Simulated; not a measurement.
# SiC (6H silicon carbide): the structure under pressure

The task, for SiC (6H silicon carbide): follow the structure under pressure.

Method: DFT PBEsol, scalar-relativistic, plane waves, PAW.

**The experiment to reproduce.**

The hexagonal space group P6₃mc covers several stackings of SiC, so each value below belongs to the polytype named.

For 6H at 292 K, polarised infrared reflectance puts the E1(TO) mode at 797.5 cm⁻¹ and the LO mode for E ⊥ c at a wavelength of 10.26 µm [2]. The TO value is a one-oscillator fit to a gray crystal, with reflectance scaled to a 97% maximum; the colour is linked to impurities that should not affect the main band [2].

For E ∥ c, A1(TO) is fitted at 787.8 cm⁻¹; its position is hard to constrain but clearly below that for E ⊥ c [2]. The corresponding A1(LO) is 966.9 cm⁻¹ with one oscillator and 968.9 cm⁻¹ with four [2]. Compiled 6H dielectric constants along c are 10.03 (static) and 6.70 (high-frequency) [3]. Their ratio, about 1.5, matches the squared LO/TO frequency ratio; this is a consistency check rather than independent support, since static constants of SiC are commonly derived from phonon frequencies by this very relation.

The four-oscillator fit adds weak features at 836.0 (broad), 883.7 and 888.5 cm⁻¹; the source suggests that impurities are connected with the strength of the folded modes [2]. A synthetic moissanite gem shows a further weak mode at 970.0 cm⁻¹ for E ⊥ c, which the source finds consistent with zone folding [2].

Hard X-ray photoemission from n-type 4H wafers, through about 10 nm of annealed SiO₂ on the Si face, gives C 1s at 282.7 eV, alike for four annealing atmospheres [6]. For the N₂-annealed sample, Si 1s lies at 1840.5 ± 0.1 eV, and Si 2s at 151.8 and 151.9 ± 0.1 eV with 6 and 4 keV photons [6]. These energies depend on the Fermi level, so splittings compare better with theory than absolute positions.

Compiled 6H bond lengths are 1.886 Å (three bonds) and 1.894 Å (along the stacking axis) [7]. Compiled cyclotron-resonance masses for 6H are 0.66 ± 0.02 (perpendicular) and 1.85 ± 0.03 m₀ (parallel) for holes, and 0.48 ± 0.02 m₀ for electrons (perpendicular) [8].

The compiled 6H indirect gap, 3.02 eV, is labelled room temperature [4] but matches the known low-temperature excitonic gap. Zero-point motion and exciton binding both place such an edge below a static quasiparticle gap.

Raman lines of a natural 6H grain from siliceous breccia include A1(LO) at 963.0 ± 0.3 cm⁻¹, below both infrared results, and E2(TO) at 762.0 and 783.0 ± 0.3 cm⁻¹ [1]. The E2 lines are unusual, lying some 5 cm⁻¹ below their customary positions.

Several compiled values are doubtful. The 4H c axis of 10.053 Å [3] is roughly 0.3% short. The 6H expansion along a, 4.3 × 10⁻⁶ /K [5], is too high for room temperature, where about 3 × 10⁻⁶ /K is usual. The 4H exciton binding energy of 35 meV [9] compares with a usual 20 meV. The 6H "optical phonon energy" of 0.104 eV [10] falls between the zone-centre TO and LO energies and represents neither.

Sources

[1] "Insight into the structural, elastic and electronic properties of a new orthorhombic 6O-SiC polytype" (2020, doi:10.1038/s41598-020-64415-4)
[2] "Optical properties of silicon carbide for astrophysical applications I. New laboratory infrared reflectance spectra and optical constants" (2008, arXiv:0803.1210)
[3] a printed reference work, on basic parameters of silicon carbide polytypes
[4] a printed reference work, on semiconductor band gaps, excitons and lattice parameters
[5] a printed reference work, on material properties of III-nitride semiconductors and SiC
[6] "Effects of nitridation on SiC/SiO$_2$ structures studied by hard X-ray photoelectron spectroscopy" (2019, arXiv:1912.06592)
[7] a printed reference work, on structural, mechanical and thermal properties of silicon carbide polytypes
[8] a printed reference work, on effective masses and transport in group IV semiconductors
[9] a printed reference work, on zinc oxide ultraviolet photodetectors and wide-gap semiconductors
[10] a printed reference work, on MESFET devices and semiconductor material properties

Compared below:

A printed reference work, textbook reports, for a bulk crystal of SiC at 300 K: lattice constant a 3.0806 Å; lattice constant c 15.1173 Å.

The results are compared with them further down.

## 1. The starting structure

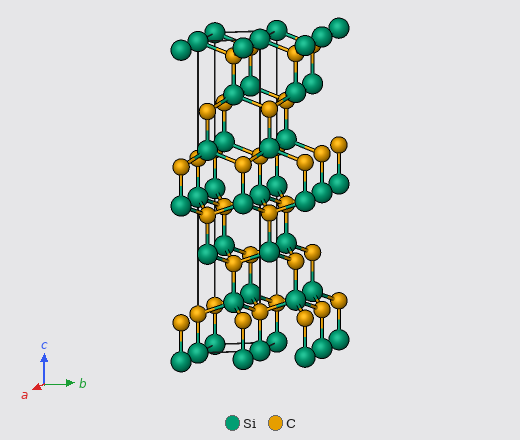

The starting structure, seen slightly off an axis (silicon teal, carbon amber). 2×2×1 cells are drawn. Atoms on the faces are drawn again on the opposite ones.

Structure file:

```
CELL_PARAMETERS angstrom
3.08000 0.00000 0.00000
-1.54000 2.66736 0.00000
0.00000 0.00000 15.12000
ATOMIC_POSITIONS crystal
Si 0.00000 0.00000 0.00000
C 0.00000 0.00000 0.12500
Si 0.33333 0.66667 0.16667
C 0.33333 0.66667 0.29167
Si 0.66667 0.33333 0.33333
C 0.66667 0.33333 0.45833
Si 0.00000 0.00000 0.50000
C 0.00000 0.00000 0.62500
Si 0.66667 0.33333 0.66667
C 0.66667 0.33333 0.79167
Si 0.33333 0.66667 0.83333
C 0.33333 0.66667 0.95833
```

## 2. Relaxing cell and atoms: SiC (6H silicon carbide), no spin

Input file input.yaml:

```yaml
crystal:
  lattice:
    - [3.08, 0.0, 0.0]
    - [-1.54, 2.6673582437, 0.0]
    - [0.0, 0.0, 15.12]
  atoms:
    - { symbol: Si, position: [0.0, 0.0, 0.0] }
    - { symbol: C, position: [0.0, 0.0, 0.125] }
    - { symbol: Si, position: [0.3333333333, 0.6666666667, 0.1666666667] }
    - { symbol: C, position: [0.3333333333, 0.6666666667, 0.2916666667] }
    - { symbol: Si, position: [0.6666666667, 0.3333333333, 0.3333333333] }
    - { symbol: C, position: [0.6666666667, 0.3333333333, 0.4583333333] }
    - { symbol: Si, position: [0.0, 0.0, 0.5] }
    - { symbol: C, position: [0.0, 0.0, 0.625] }
    - { symbol: Si, position: [0.6666666667, 0.3333333333, 0.6666666667] }
    - { symbol: C, position: [0.6666666667, 0.3333333333, 0.7916666667] }
    - { symbol: Si, position: [0.3333333333, 0.6666666667, 0.8333333333] }
    - { symbol: C, position: [0.3333333333, 0.6666666667, 0.9583333333] }
scf:
  occupations: { method: fixed }
output:
  forces: true
  stress: true
  eigenvalues: true
  write_density: true
  write_potential: true
  elf: true
  volumetric_format: npy
hamiltonian:
  xc: pbesol
kpoints:
  mp_grid: { grid: [8, 8, 2] }
basis:
  ecutwfc: 600
relax:
  f_tol: 0.002
  max_steps: 60
  cell: { stress_tol: 0.05 }
```

The run is started by

```bash
$ dft run input.yaml --threads 4 --pin off --max-ram 9216MiB --backend cpu --events-out ev --progress --plain --runs-dir out
```

The program printed:

```text
Warning: RAYON_NUM_THREADS=4 ignored (pool sized by the plan → 4); use --threads N
Engine: dft, x86_64-unknown-linux-gnu
Pseudopotentials: kind: paw
Pseudopotential: Si, paw, valence charge 4, recommended cutoff 420 eV (normal), Si.paw
Pseudopotential: C, paw, valence charge 4, recommended cutoff 420 eV (normal), C.paw
Functional definition: PBEsol
  exchange = pbesol_x
  correlation = pbesol_c
Crystal: 12 atoms, lattice volume = 124.218 Å³
Basis set: ecut = 600 eV, 4141 PW (Γ), exchange–correlation on 50×50×250 points (8 copies of the dense FFT grid, shifted against one another)
Bands: 36, of which v1, the nominal top of the filled ones, is band 24 counted from 1 (23 counted from 0)
Symmetry: 12 space group operations
Space group: P63mc (ITA 186), of the structure as read, at distance tolerance 5.0e-5 Å
k-points: 20 of 128
Non-local potential: Si, projectors of the file, l = 0: 2, l = 1: 2, l = 2: 2
Non-local potential: C, projectors of the file, l = 0: 2, l = 1: 2, l = 2: 1
PAW form: soft (Blöchl's): semilocal exchange-correlation on the pseudo side does not see the compensation charge
PAW frozen core: Si, regenerated for the run's functional, and the local potential with it (the file was generated under x = pbe(κ = 0.804, μ = 0.2195149727645171), c = pbe(β = 0.06672455060314922))
PAW frozen core: C, regenerated for the run's functional, and the local potential with it (the file was generated under x = pbe(κ = 0.804, μ = 0.2195149727645171), c = pbe(β = 0.06672455060314922))
PAW one-centre angular grid: Si, 110 points (default); XC on 64 Gauss nodes
PAW one-centre angular grid: C, 110 points (default); XC on 64 Gauss nodes
Initial density: superposition of atomic densities (neutral atoms: chi_scale 0, normalization atom), corrected by the library's trained network
Initial wavefunctions: pseudopotential atomic-orbital guess
Functional: x = pbesol(κ = 0.804, μ = 0.12345679012345678), c = pbesol(β = 0.046)
SCF iter   1: F=—  HF=-5212.298023 eV  |F-HF|=—  |Δ(HF+E_count)|=         —  Δρ=8.36e-3  dr2=1.06e-1  ethr=1.77e-3  ⟨swp⟩=4.8  Hψ=2956  notcnv=0  defer=195
preconditioner: auto → none  [insulator: Δε(μ)=1.811 eV  Ē_g=11.855 eV  n_scr=10 (ndim 8)  ℏωp=23.1 eV  f_vac=0.000  ε∞_Penn≈4.8]
SCF iter   2: F=—  HF=-5212.268318 eV  |F-HF|=—  |Δ(HF+E_count)|=   2.97e-2  Δρ=2.39e-3  dr2=5.77e-3  ethr=2.20e-4  ⟨swp⟩=2.0  Hψ=1269  notcnv=0  defer=200
SCF iter   3: F=—  HF=-5212.266898 eV  |F-HF|=—  |Δ(HF+E_count)|=   1.42e-3  Δρ=7.91e-4  dr2=6.79e-4  ethr=1.20e-5  ⟨swp⟩=2.0  Hψ=1095  notcnv=0  defer=200
SCF iter   4: F=—  HF=-5212.267055 eV  |F-HF|=—  |Δ(HF+E_count)|=   1.57e-4  Δρ=4.48e-4  dr2=9.58e-4  ethr=1.41e-6  ⟨swp⟩=2.4  Hψ=1035  notcnv=0  defer=200
SCF iter   5: F=—  HF=-5212.266852 eV  |F-HF|=—  |Δ(HF+E_count)|=   2.03e-4  Δρ=1.00e-4  dr2=5.25e-6  ethr=1.41e-6  ⟨swp⟩=2.0  Hψ=895  notcnv=0  defer=198
SCF iter   6: F=—  HF=-5212.266829 eV  |F-HF|=—  |Δ(HF+E_count)|=   2.32e-5  Δρ=2.03e-5  dr2=7.28e-7  ethr=1.09e-8  ⟨swp⟩=2.1  Hψ=1092  notcnv=0  defer=145
SCF iter   7: F=—  HF=-5212.266829 eV  |F-HF|=—  |Δ(HF+E_count)|=   8.90e-8  Δρ=1.00e-5  dr2=2.41e-7  ethr=1.52e-9  ⟨swp⟩=2.2  Hψ=930  notcnv=0  defer=145
SCF iter   8: F=-5212.266828 eV  HF=-5212.266828 eV  |F-HF|=2.24e-9  |Δ(HF+E_count)|=   5.14e-8  Δρ=5.51e-6  dr2=1.69e-8  ethr=2.08e-10  ⟨swp⟩=17.6  Hψ=5950  notcnv=0
SCF 1 converged in 8 iterations: F = -5212.266828 eV  dr2 = 1.69e-8
relax step   1: F+E_penalty+E_count = -5212.26682846 eV  Δ(F+E_penalty+E_count) = +0.000e0 eV  max|allowed force component| = 1.233e-1 eV/Å  Δτ_max = 0.0000 Å  P = -0.359 GPa  Ω = 124.218 Å³  (8 SCF iters, dr2 threshold 1.00e-7 eV, accepted)
[... 11 lines left out ...]
relax step   2: F+E_penalty+E_count = -5212.26769467 eV  Δ(F+E_penalty+E_count) = -8.662e-4 eV  max|allowed force component| = 4.852e-2 eV/Å  Δτ_max = 0.0034 Å  P = -0.167 GPa  Ω = 124.110 Å³  energy of the carried Pulay correction = +1.236e-5 eV  (5 SCF iters, dr2 threshold 9.50e-7 eV, accepted)
[... 9 lines left out ...]
relax step   3: F+E_penalty+E_count = -5212.26788261 eV  Δ(F+E_penalty+E_count) = -1.879e-4 eV  max|allowed force component| = 1.016e-2 eV/Å  Δτ_max = 0.0014 Å  P = +0.002 GPa  Ω = 124.016 Å³  energy of the carried Pulay correction = +2.308e-5 eV  (5 SCF iters, dr2 threshold 1.76e-7 eV, accepted)
[... 9 lines left out ...]
relax step   4: F+E_penalty+E_count = -5212.26788812 eV  Δ(F+E_penalty+E_count) = -5.508e-6 eV  max|allowed force component| = 2.311e-3 eV/Å  Δτ_max = 0.0003 Å  P = +0.005 GPa  Ω = 124.014 Å³  energy of the carried Pulay correction = +2.326e-5 eV  (5 SCF iters, dr2 threshold 6.45e-9 eV, accepted)
[... 9 lines left out ...]
relax step   5: F+E_penalty+E_count = -5212.26788830 eV  Δ(F+E_penalty+E_count) = -1.757e-7 eV  max|allowed force component| = 5.391e-5 eV/Å  Δτ_max = 0.0001 Å  P = +0.000 GPa  Ω = 124.017 Å³  energy of the carried Pulay correction = +2.298e-5 eV  (5 SCF iters, dr2 threshold 3.34e-10 eV, accepted)
[... 8 lines left out ...]
relax step   6: F+E_penalty+E_count = -5212.26786520 eV  Δ(F+E_penalty+E_count) = +2.309e-5 eV  max|allowed force component| = 5.721e-5 eV/Å  Δτ_max = 0.0000 Å  P = +0.000 GPa  Ω = 124.017 Å³  stress off target by 5.02e-4 GPa  SCF on the basis re-selected at this cell (its energy is not comparable with the rows above)  (3 SCF iters)
basis re-selected at this cell: Δ(F+E_penalty+E_count) = +2.309e-5 eV, ΔP = +0.000 GPa vs the last step (what re-selecting the basis moved, of the pressure what is left beyond the Pulay correction that the steps carried, after the strain that the cell walked since its last selection, with what the two solves' SCF thresholds leave and, on support functions, any second-order correction that the steps lacked; it is no measure of the basis error at this ecutwfc). This SCF's stress stands 5.02e-4 GPa from its target on what of the cell is left free (relax.cell.stress_tol is 5.00e-2 GPa) and its largest allowed force component is 5.72e-5 eV/Å (relax.f_tol is 2.00e-3 eV/Å): within both
SCF converged after 3 iterations
Free energy (F): -5212.267865 eV
Harris-Foulkes:  -5212.267865 eV  (|F-HF|=1.26e-10)
Internal energy: -5212.267865 eV  (E = F + TS)
E sigma→0 (E₀):  -5212.267865 eV
Fermi energy:    9.477154 eV
--- Per-component energies (eV) ---
  E_band       = 168.906803
  E_kinetic    = 811.697054
  E_local      = -624.055194  (includes V_loc(G=0)·N_el)
  E_nonlocal   = 312.183070
  E_hartree    = 189.981330
  E_xc         = -627.768601
  E_vxc        = -654.954642  (∫ρ·V_xc dr)
  E_paw        = -3566.128162  (= ΣΔE_a)
  E_vpaw       = -55.926192  (= ΣTr[D̂ρ^β])
  E_aug_tail   = 0.000017  (compensation charges beyond the density's cutoff)
  E_ewald      = -1708.493346
  E_core_change = 0.315967  (= ΣΔE_core)
  E_smearing   = -0.000000  (= −TS)
  E_closure    = 0.000000  (closes the sum)
  Σ components = -5212.267865   (vs F -5212.267865, Δ=0.00e0)
--- Forces (eV/Å), atoms counted from 1 ---
  atom   1  Si     0.00000000     0.00000000    -0.00001159
  atom   2  C     -0.00000000     0.00000000     0.00001872
  atom   3  Si     0.00000000    -0.00000000    -0.00002263
  atom   4  C     -0.00000000     0.00000000     0.00005729
  atom   5  Si     0.00000000    -0.00000000    -0.00004940
  atom   6  C     -0.00000000     0.00000000     0.00000804
  atom   7  Si     0.00000000    -0.00000000    -0.00001159
  atom   8  C      0.00000000    -0.00000000     0.00001872
  atom   9  Si    -0.00000000     0.00000000    -0.00002263
  atom  10  C      0.00000000    -0.00000000     0.00005729
  atom  11  Si    -0.00000000     0.00000000    -0.00004940
  atom  12  C      0.00000000    -0.00000000     0.00000804
  max |Σ_I F_I| component: 8.82e-7 eV/Å
--- Stress (GPa, compression-positive) ---
        0.000094       0.000000      -0.000000
       -0.000000       0.000094       0.000000
       -0.000000       0.000000       0.000502
  P = ⅓ Tr σ = 0.0002 GPa (0.002 kbar)
--- Band table (eV; the first three rows and the last of 20) ---
  k-point 0: bands = ["-6.0044", "-5.4800", "-5.4446", "-3.9389", "-3.9106", "-2.3970", "0.8260", "3.2004", "3.2381", "7.0375", "7.0638", "8.3257", "8.3257", "8.5127", "8.5127", "8.6225", "8.6225", "9.0924", "9.0924", "9.1732", "9.1732", "9.4420", "9.4772", "9.4772", "14.5960", "14.7642", "15.1753", "15.6853", "15.7269", "16.0779", "16.3257", "16.3257", "16.5595", "16.5595", "16.7773", "16.8574"]
[... 3 lines left out ...]
--- Relaxed structure (5 steps of the walk, 5 accepted, 1 SCFs on fresh bases) ---
  F+E_penalty+E_count = -5212.26786520 eV   max|allowed force component| = 5.721e-5 eV/Å   (the final SCF, on the basis selected at the relaxed cell)
  cell:  # Å, volume = 124.0166 Å³
    - [3.078919409697234, 3.998987541585506e-20, 6.736860949638248e-34]
    - [-1.539459704848617, 2.6664224250027924, -2.68204309550735e-34]
    - [3.3071862843406336e-33, 3.890807393341923e-34, 15.106111438398441]
  atoms:
    - { symbol: Si, position: [-7.5101686905154016e-34, -1.0469528890542883e-33, -3.654605321212379e-5] }
    - { symbol: C, position: [-1.9318396005168293e-33, -3.11679078465587e-33, 0.12531702340087117] }
    - { symbol: Si, position: [0.3333333333333333, 0.6666666666666666, 0.16668327384677414] }
    - { symbol: C, position: [0.3333333333333333, 0.6666666666666666, 0.29168278680803017] }
    - { symbol: Si, position: [0.6666666666666666, 0.3333333333333333, 0.33317744485906087] }
    - { symbol: C, position: [0.6666666666666666, 0.3333333333333333, 0.4581760171384756] }
    - { symbol: Si, position: [8.140279844166155e-34, 1.6245820692221716e-33, 0.4999634539467879] }
    - { symbol: C, position: [1.623295025646007e-33, 2.659501017022962e-33, 0.6253170234008711] }
    - { symbol: Si, position: [0.6666666666666666, 0.3333333333333333, 0.666683273846774] }
    - { symbol: C, position: [0.6666666666666666, 0.3333333333333333, 0.7916827868080302] }
    - { symbol: Si, position: [0.3333333333333333, 0.6666666666666666, 0.8331774448590608] }
    - { symbol: C, position: [0.3333333333333333, 0.6666666666666666, 0.9581760171384758] }
```

It took 13 s on 4 threads of Intel Xeon Platinum 8488C (Sapphire Rapids), shared host; peak memory 0.62 GiB.

Relaxation path:

```csv
step,E - E(step 1) (eV/cell),largest force component (eV/Å),pressure (GPa),volume (Å³)
1,0.0000,0.1233,-0.36,124.22
2,-0.0009,0.0485,-0.17,124.11
3,-0.0011,0.0102,0.00,124.02
4,-0.0011,0.0023,0.00,124.01
5,-0.0011,0.0001,0.00,124.02
6,-0.0010,0.0001,0.00,124.02
```

Step 1 is the start. Step 6 repeats the geometry before it on a plane-wave basis chosen anew for that cell, so its energy need not be comparable with the rows above.

|  | before | after | change |
| --- | --- | --- | --- |
| a (Å) | 3.080 | 3.079 | 0.0 % |
| b (Å) | 3.080 | 3.079 | 0.0 % |
| c (Å) | 15.120 | 15.106 | -0.1 % |
| volume (Å³/atom) | 10.35 | 10.33 | -0.2 % |
| shortest distance (Å) | 1.887 | 1.884 | -0.1 % |
| space group (0.01 Å) | P6_3mc | P6_3mc | same |

Forces and stress were held to the start's 12 operations: a distortion of lower symmetry was not tested.

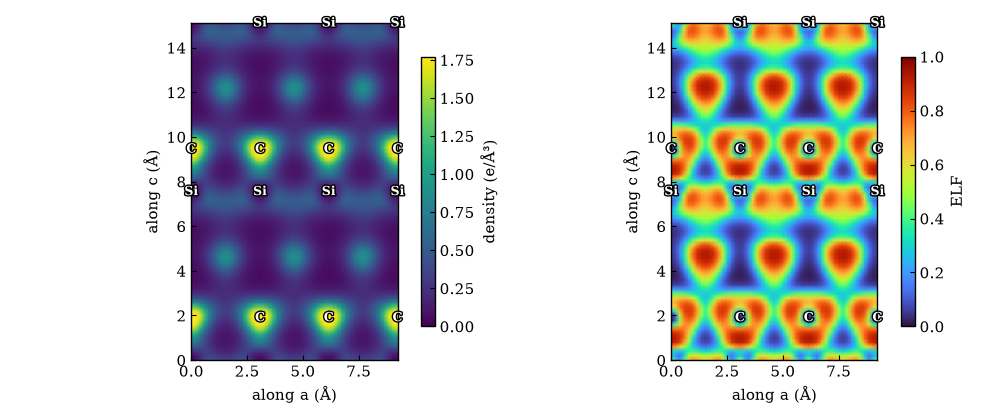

Density (left) and ELF (right) in a lattice plane of the grid's cell (edges 3.08 and 15.11 Å, at 0.000 of the third edge), which holds Si and C. Only atoms in the plane are labelled. Both are smooth fields of the valence electrons: close to the nuclei they are not physical.

Outside the cores ELF peaks at 0.93 on the C–Si line, 0.9 Å from C.

(Continued in part 2 of 4.)
